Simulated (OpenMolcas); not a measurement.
**S2 (sulfur dimer), step by step**

Aim: a series of 9 runs (UHF/cc-pVTZ, CASSCF(12,8)/cc-pVTZ, CASPT2(12,8)/cc-pVTZ, CASPT2[IPEA 0](12,8)/cc-pVTZ, SC-NEVPT2(12,8)/cc-pVTZ, PC-NEVPT2(12,8)/cc-pVTZ, MC-PDFT[tPBE](12,8)/cc-pVTZ, MC-PDFT[ftPBE](12,8)/cc-pVTZ, and more) of S2 (sulfur dimer). 

The calculation is run with OpenMolcas 26.06.

**What is known from experiment.**

Reference works put the equilibrium bond length of gaseous S₂ at 1.889 Å [7] and, rounded, 1.89 Å [8]. The harmonic stretching constant is 725.68 cm⁻¹ for ³²S₂ [7], with 725.6 cm⁻¹ also tabulated [8]; both are harmonic constants, not observed fundamentals. For dissociation into two sulfur atoms, compilations give 102.6 kcal/mol at 298 K [4], a figure that recurs as the S–S bond energy [5], and a D₀ of 4.38 eV [6]. D₀ is counted from the lowest vibrational level to ground-state atoms. A well depth calculated without spin-orbit coupling should therefore exceed it by about 0.09 eV, half from zero-point energy and half from the spin-orbit splitting of the atoms. The compiled enthalpy of formation of the gas is 30.80 ± 0.2 kcal/mol at 0 K [1] and 31.02 kcal/mol at 298.15 K, the latter relative to rhombic sulfur [2]; a third table has 129.03 kJ/mol [3], which falls between them. These enthalpies involve the solid element as well as the molecule, so the dissociation energy is the more direct comparison for a molecular calculation.

The first ionisation energy is compiled as 9.36 eV [9] and 9.4 eV [8], while a photoelectron value of 9.38 eV is quoted from earlier work [10]. The compiled electron affinity is 1.66 eV [11]. Double ionisation was measured by electron-ion coincidence spectroscopy on an effusive vapour from heated HgS, with ion selection used to exclude mercury contamination [10]. Spectra taken at photon energies of 40.81 and 90 eV were very similar and place vertical double ionisation at 27.3 ± 0.8 eV, leading to the ¹Σg⁺ state formed by removing the two outermost πg electrons [10]. By comparison with calculations, the next two dication states were assigned as 1 ³Σu⁺, a weak shoulder with an energy of 28.8 ± 0.8 eV, and 1 ³Δu, a stronger peak near 30.0 ± 0.8 eV [10]. In the charge-separated channel, which yields S⁺ + S⁺, the most prominent feature lies at 30.9 ± 0.8 eV and was identified as 1 ³Πg [10]. The error ranges of neighbouring dication states overlap.

Sources

[1] a printed reference work, on enthalpies of formation of small gas molecules
[2] a printed reference work, on heats and free energies of formation of compounds
[3] a printed reference work, on thermochemical and exergy tables of inorganic chemicals
[4] a printed reference work, on bond dissociation energies of gaseous molecules
[5] a printed reference work, on lone pairs, electronegativity and diatomic bond energies
[6] a printed reference work, on spectroscopic constants of diatomic molecules
[7] a printed reference work, on spectroscopic constants of diatomic molecules
[8] a printed reference work, on atomic polarizabilities and spectroscopic constants of diatomic molecules
[9] a printed reference work, on ionic radii, ionisation potentials and electron affinities
[10] "An experimental and theoretical characterization of the electronic structure of doubly ionised disulfur" (2022, doi:10.1038/s41598-022-16327-8)
[11] a printed reference work, on molecular dipole moments, polarizabilities and electron affinities

This is context; the session makes no direct comparison.

## 1. The system as given

The species is S2 (2 atoms), meant as a triplet with charge 0. As SMILES, `S=S`. The bond length is the measured one.

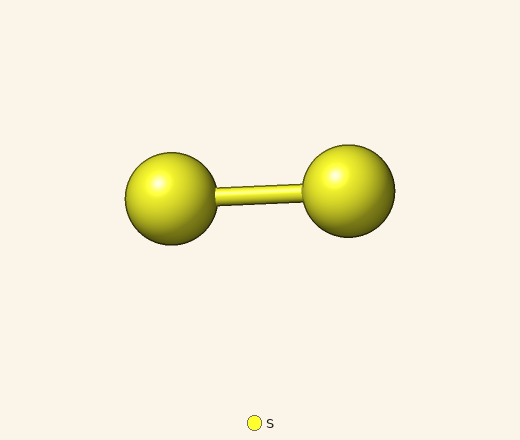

Viewed from a chosen angle; sulfur yellow.

## 2. The energy at UHF/cc-pVTZ (run 1)

Contents of mol.xyz:

```xyz
2

S      0.000000     0.000000     0.000000
S      0.000000     0.000000     1.889200
```

Contents of step1.input:

```
* S2 Hartree-Fock

&GATEWAY
 BasLib=$CurrDir
 Coord=mol.xyz
 Basis=cc-pVTZ
 Group=NoSym

&SEWARD

&SCF
 UHF
 Spin=3
 PrOrbitals=0
```

The basis set cc-pVTZ is read from a file made from the Basis Set Exchange's data (not shown).

The run is started by

```console
$ export MOLCAS_MEM=1860
$ pymolcas step1.input > step1.log
```

The program printed, cut to the lines that bear on the results:

```text
--- Start Module: gateway ---
[...]
--- Stop Module: gateway /rc=_RC_ALL_IS_WELL_ ---
--- Start Module: seward ---
[...]
      Basis functions           68
--- Stop Module: seward /rc=_RC_ALL_IS_WELL_ ---
[...]
--- Start Module: scf ---
[...]
       Convergence after  13 Iterations
[...]
::    Total SCF energy                               -795.0966632662
[...]
      Total spin, S                                     1.0172879305
[...]
      Total electronic charge=   32.000000
      Total            charge=   -0.000000
[...]
      Dipole Moment (debye):
      Origin of the operator (angstrom)=    0.0000    0.0000    0.9446
                   X= -7.2794E-17               Y= -2.4807E-15               Z=  3.1154E-13           Total=  3.1155E-13
      Quadrupole Moment (debye*angstrom):
[...]
--- Stop Module: scf /rc=_RC_ALL_IS_WELL_ ---
[...]
```

It took 2.8 s on 1 thread of Arm Neoverse V1, shared host; peak memory 0.41 GiB.

## 3. The energy at CASSCF(12,8)/cc-pVTZ (run 2)

mol.xyz is that of step 2.

Contents of step2.inp:

```
&GATEWAY
 BasLib = $CurrDir
 Coord = mol.xyz
 Basis = cc-pVTZ
 Group = NoSym

&SEWARD

&RASSCF
 FileOrb = $CurrDir/step1.UnaOrb
 Spin = 3
 Nactel = 12 0 0
 Inactive = 10
 Ras2 = 8
 OrbListing = NoCore
 OrbAppear = Compact
```

The basis set cc-pVTZ is read from a file made from the Basis Set Exchange's data (not shown).

The run is started by

```console
$ export MOLCAS_MEM=1860
$ pymolcas step2.inp > step2.log
```

The program printed, cut to the lines that bear on the results:

```text
--- Start Module: gateway ---
[...]
--- Stop Module: gateway /rc=_RC_ALL_IS_WELL_ ---
--- Start Module: seward ---
[...]
      Basis functions           68
--- Stop Module: seward /rc=_RC_ALL_IS_WELL_ ---
--- Start Module: rasscf ---
[...]
      Number of active orbitals                  8
[...]
      Spin quantum number                      1.0
[...]
      Active orbitals                            8
[...]
      Number of CSFs                           378
[...]
      Number of root(s) required                 1
[...]
      Convergence after  8 iterations
[...]
      printout of CI-coefficients larger than  0.05 for root  1
      energy=    -795.113711
      conf/sym  11111111     Coeff  Weight
             1  22222uu0   0.97652 0.95358
            10  2222u02u   0.05075 0.00258
            18  222uu220  -0.17576 0.03089
            20  222u2duu  -0.07366 0.00543
      Natural orbitals and occupation numbers for root  1
      sym 1:   1.999551   1.995596   1.997138   1.958496   1.966132   1.030760   1.033777   0.018549
      ************************************************************************************************************************
      *                                                    Final results                                                     *
[...]
::    RASSCF root number  1 Total energy:   -795.11371139
[...]
      Total electronic charge=   32.000000
      Total            charge=   -0.000000
[...]
      Dipole Moment (debye):
      Origin of the operator (angstrom)=    0.0000    0.0000    0.9446
                   X=  3.1319E-09               Y= -2.5370E-08               Z= -1.9503E-08           Total=  3.2153E-08
      Quadrupole Moment (debye*angstrom):
[...]
--- Stop Module: rasscf /rc=_RC_ALL_IS_WELL_ ---
[...]
```

It took 3.3 s on 1 thread of Arm Neoverse V1, shared host; peak memory 0.41 GiB.

Runs 3 to 8 aren't shown in full; the table further down has their settings and results.

[end of part 1 of 2]
